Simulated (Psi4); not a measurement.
# NO2 (nitrogen dioxide): UMP2/cc-pVDZ (density fitting, density fitting for correlation, sweep point 1)

What is the energy change on altering one bond length of NO2 (nitrogen dioxide) at UMP2/cc-pVDZ (density fitting, density fitting for correlation, sweep point 1)? 

The calculation is run with Psi4 1.11.

**Experimental background.**

Nitrogen dioxide is a bent molecule. In the gas phase, a compiled structure gives an N–O bond length of 1.188 ± 0.005 Å and an O–N–O angle of 134.10 ± 0.25° [4].

Its compiled enthalpy of formation from the elements, for the ideal gas at 0 K, is 8.59 ± 0.2 kcal/mol [1]. At 298 K, reference works give 34.23 ± 0.5 kJ/mol [2] and 7.93 kcal/mol [3]. The second of these is about 33 kJ/mol, so the two differ by roughly 1 kJ/mol, more than the uncertainty attached to the first. The molar heat capacity of the gas at constant volume is listed as 6.9 cal/(mol K) at room temperature [8].

The first adiabatic ionisation energy is 9.586 ± 0.002 eV [6] and the electron affinity 2.273 eV [7], both compiled values. The gas-phase proton affinity is tabulated as 591.0 kJ/mol [5]. For the oxygen 1s level, a compilation of gas-phase photoelectron data gives a binding energy of 541.3 eV [11].

The permanent electric dipole moment is listed as 0.316 × 10⁻¹⁸ esu cm, and the mean polarisability volume as 30.2 × 10⁻²⁵ cm³ [9].

In the near infrared, the ν₁+3ν₃ combination band of the main isotopologue, ¹⁶O¹⁴N¹⁶O, is centred at 5984.7 cm⁻¹, a value quoted from earlier work [10]. The same band of ¹⁸O¹⁴N¹⁸O was first observed at 5854 cm⁻¹, with a Fourier-transform spectrometer coupled to an optical cavity that lengthens the absorption path [10]. That measurement was made at room temperature on a gas mixture at a total pressure of 8.2 mbar, prepared by oxygen exchange between NO₂ and H₂¹⁸O [10]. Replacing both oxygen atoms thus lowers the band centre by about 131 cm⁻¹. Because of anharmonicity, both centres lie below the corresponding sums of harmonic wavenumbers.

Sources

[1] a printed reference work, on enthalpies of formation of small gas molecules
[2] a printed reference work, on thermodynamic properties of minerals and nitrogen compounds
[3] a printed reference work, on thermochemical properties of nickel, niobium and nitrogen compounds
[4] a printed reference work, on bond lengths and angles of inorganic molecules
[5] a printed reference work, on gas-phase proton affinities and ionisation energies
[6] a printed reference work, on ionisation energies of gas-phase atoms and small molecules
[7] a printed reference work, on electron affinities and ionization of atoms and molecules
[8] a printed reference work, on kinetic theory and specific heats of gases
[9] a printed reference work, on physical properties of adsorbate gases and vapors
[10] "Experimental observation of the ν1+3ν3 combination bands of 16O14N18O and 18O14N18O in the near infrared spectral region" (2024, doi:10.1016/j.heliyon.2024.e24853)
[11] a printed reference work, on core-level binding energies from photoelectron spectroscopy

This is context; the session makes no direct comparison.

### Step 1. The molecule

NO2: 3 atoms, total charge 0, spin state doublet. As SMILES, `[O]N=O`. Geometry: relaxed at GFN2-xTB.

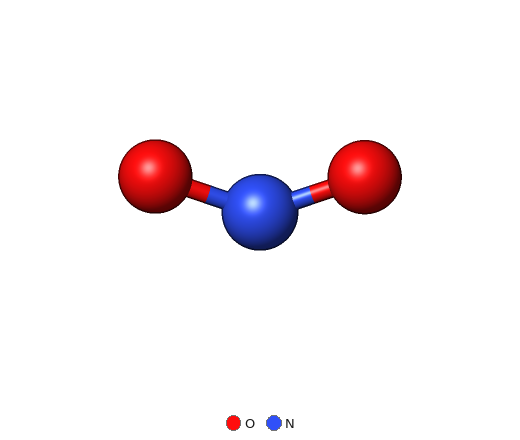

The structure, seen from a chosen angle (oxygen red, nitrogen blue).

### Step 2. A single-point energy at UMP2/cc-pVDZ (density fitting, density fitting for correlation, sweep point 1)

Contents of input.in:

```
memory 1.6 GB

molecule molecule1 {
  0 2
  O      0.38113886    -2.06433682    -0.00918407
  N     -0.46842531    -0.01585480    -0.25739960
  O      0.08726755     2.08019162     0.26658366
  units au
  symmetry c1
}

set {
  basis cc-pVDZ
  reference uhf
  puream true
  scf_type df
  num_frozen_docc 0
  maxiter 150
}

e, wfn = energy('mp2', return_wfn=True)
print_variables()
```

On the command line:

```sh
$ psi4 input.in input.out -n 1
```

input.out:

```text
[...]
  Running in c1 symmetry.
[...]
  Nuclear repulsion =   65.567001279351032
[...]
  Multiplicity = 2
[...]
  Nalpha       = 12
  Nbeta        = 11
[...]
    Number of basis functions: 42
[...]
   @DF-UHF iter   1:  -203.94795145219109   -4.44542e-01   1.24332e-02 ADIIS/DIIS
[...]
   @DF-UHF iter  24:  -204.05025976392923   -4.54747e-12   3.30466e-09 DIIS
[...]
   @S^2 Observed:                7.668616048E-01
[...]
    Orbital Energies [Eh]
    ---------------------
    Alpha Occupied:
       1A    -20.684316     2A    -20.684183     3A    -15.874016
       4A     -1.690257     5A     -1.512928     6A     -0.963015
       7A     -0.838824     8A     -0.803806     9A     -0.769951
      10A     -0.595842    11A     -0.525089    12A     -0.483864
    Alpha Virtual:
      13A      0.090992    14A      0.445694    15A      0.589405
      16A      0.833335    17A      0.875682    18A      0.901217
      19A      0.938881    20A      1.065692    21A      1.148125
      22A      1.184480    23A      1.185942    24A      1.240402
      25A      1.255623    26A      1.796097    27A      1.818150
[...]
  @DF-UHF Final Energy:  -204.05025976392923
   => Energetics <=
    Nuclear Repulsion Energy =             65.5670012793510324
    One-Electron Energy =                -409.3790145263137674
    Two-Electron Energy =                 139.7617534830335160
    Total Energy =                       -204.0502597639292333
  UHF NO Occupations:
  HONO-2 :   10  A 1.9974626
  HONO-1 :   11  A 1.9952601
[...]
 Multipole Moments:
 ------------------------------------------------------------------------------------
     Multipole            Electronic (a.u.)      Nuclear  (a.u.)        Total (a.u.)
 ------------------------------------------------------------------------------------
 L = 1.  Multiply by 2.5417464519 to convert [e a0] to [Debye]
 Dipole X            :         -0.2569454            0.0020984           -0.2548470
 Dipole Y            :         -0.0068505            0.0000625           -0.0067880
 Dipole Z            :          0.0000000           -0.0000000            0.0000000
 Magnitude           :                                                    0.2549374
[...]
```

Run time: 0.92 s. Hardware: 1 thread of AMD EPYC 9R45 (Zen 5), shared host; peak memory 0.2 GiB.

### Step 3. The distorted shape

Contents of job.inp:

```
memory 1600 mb

molecule geom {
  0 2
  O      0.27001352    -2.48349508    -0.11396749
  N     -0.57955066    -0.43501306    -0.36218302
  O      0.08726755     2.08019162     0.26658366
  units bohr
  symmetry c1
}

set globals {
  reference uhf
  puream true
  scf_type df
  num_frozen_docc 0
  maxiter 150
}

energy('mp2/cc-pVDZ')
```

On the command line:

```sh
$ psi4 job.inp job.out -n 1
```

job.out:

```text
[...]
  Running in c1 symmetry.
[...]
  Nuclear repulsion =   59.978273804639699
[...]
  Multiplicity = 2
[...]
  Nalpha       = 12
  Nbeta        = 11
[...]
    Number of basis functions: 42
[...]
   @DF-UHF iter   1:  -203.82231194914519   -8.92257e-01   1.45649e-02 ADIIS/DIIS
[...]
   @DF-UHF iter  36:  -204.00078614792062   -1.42109e-11   9.41952e-09 DIIS
[...]
   @S^2 Observed:                9.625012688E-01
[...]
    Orbital Energies [Eh]
    ---------------------
    Alpha Occupied:
       1A    -20.718282     2A    -20.686892     3A    -15.847180
       4A     -1.634473     5A     -1.414480     6A     -0.976565
       7A     -0.788574     8A     -0.780699     9A     -0.716517
      10A     -0.602173    11A     -0.543015    12A     -0.486906
    Alpha Virtual:
      13A      0.069078    14A      0.253366    15A      0.539090
      16A      0.865252    17A      0.880209    18A      0.893966
      19A      0.982718    20A      1.077093    21A      1.150226
      22A      1.183841    23A      1.191413    24A      1.256610
      25A      1.271852    26A      1.814781    27A      1.821581
[...]
  @DF-UHF Final Energy:  -204.00078614792062
   => Energetics <=
    Nuclear Repulsion Energy =             59.9782738046396986
    One-Electron Energy =                -398.5256606555001326
    Two-Electron Energy =                 134.5466007029398270
    Total Energy =                       -204.0007861479206213
  UHF NO Occupations:
  HONO-2 :   10  A 1.9755491
  HONO-1 :   11  A 1.9182394
[...]
 Multipole Moments:
 ------------------------------------------------------------------------------------
     Multipole            Electronic (a.u.)      Nuclear  (a.u.)        Total (a.u.)
 ------------------------------------------------------------------------------------
 L = 1.  Multiply by 2.5417464519 to convert [e a0] to [Debye]
 Dipole X            :         -0.0589439            0.0022917           -0.0566521
 Dipole Y            :         -0.3291076            0.0006134           -0.3284942
 Dipole Z            :          0.0000000           -0.0000000            0.0000000
 Magnitude           :                                                    0.3333435
[...]
```

Wall time 0.98 s (1 thread of AMD EPYC 9R45 (Zen 5), shared host); peak memory 0.2 GiB.

### Step 4. Summary of results

Level: UMP2/cc-pVDZ (density fitting, density fitting for correlation, sweep point 1).

| quantity | value |
| --- | --- |
| first shape: total energy | -204.59215 Eh |
| first shape: HOMO energy (Hartree–Fock orbitals) (highest over α and β) | -13.17 eV |
| first shape: LUMO energy (Hartree–Fock orbitals) (lowest over α and β) | 1.83 eV |
| first shape: correlation energy | -541.9 mEh |
| first shape: ⟨S²⟩ of the reference determinant | 0.767 |
| distorted shape: total energy | -204.52170 Eh |
| distorted shape: HOMO energy (Hartree–Fock orbitals) (highest over α and β) | -12.65 eV |
| distorted shape: LUMO energy (Hartree–Fock orbitals) (lowest over α and β) | 1.67 eV |
| distorted shape: correlation energy | -520.9 mEh |
| distorted shape: ⟨S²⟩ of the reference determinant | 0.963 |
| energy change with the N2–O3 bond stretched from 1.181 to 1.417 Å | 1.917 eV |

In words: With the N2–O3 bond stretched from 1.181 to 1.417 Å the energy rises by 1.92 eV (44 kcal/mol). The first shape isn't relaxed at this level, so the change isn't measured from a minimum. ⟨S²⟩ (distorted shape) is 0.96 where a pure doublet has 0.75: the reference is spin-contaminated.
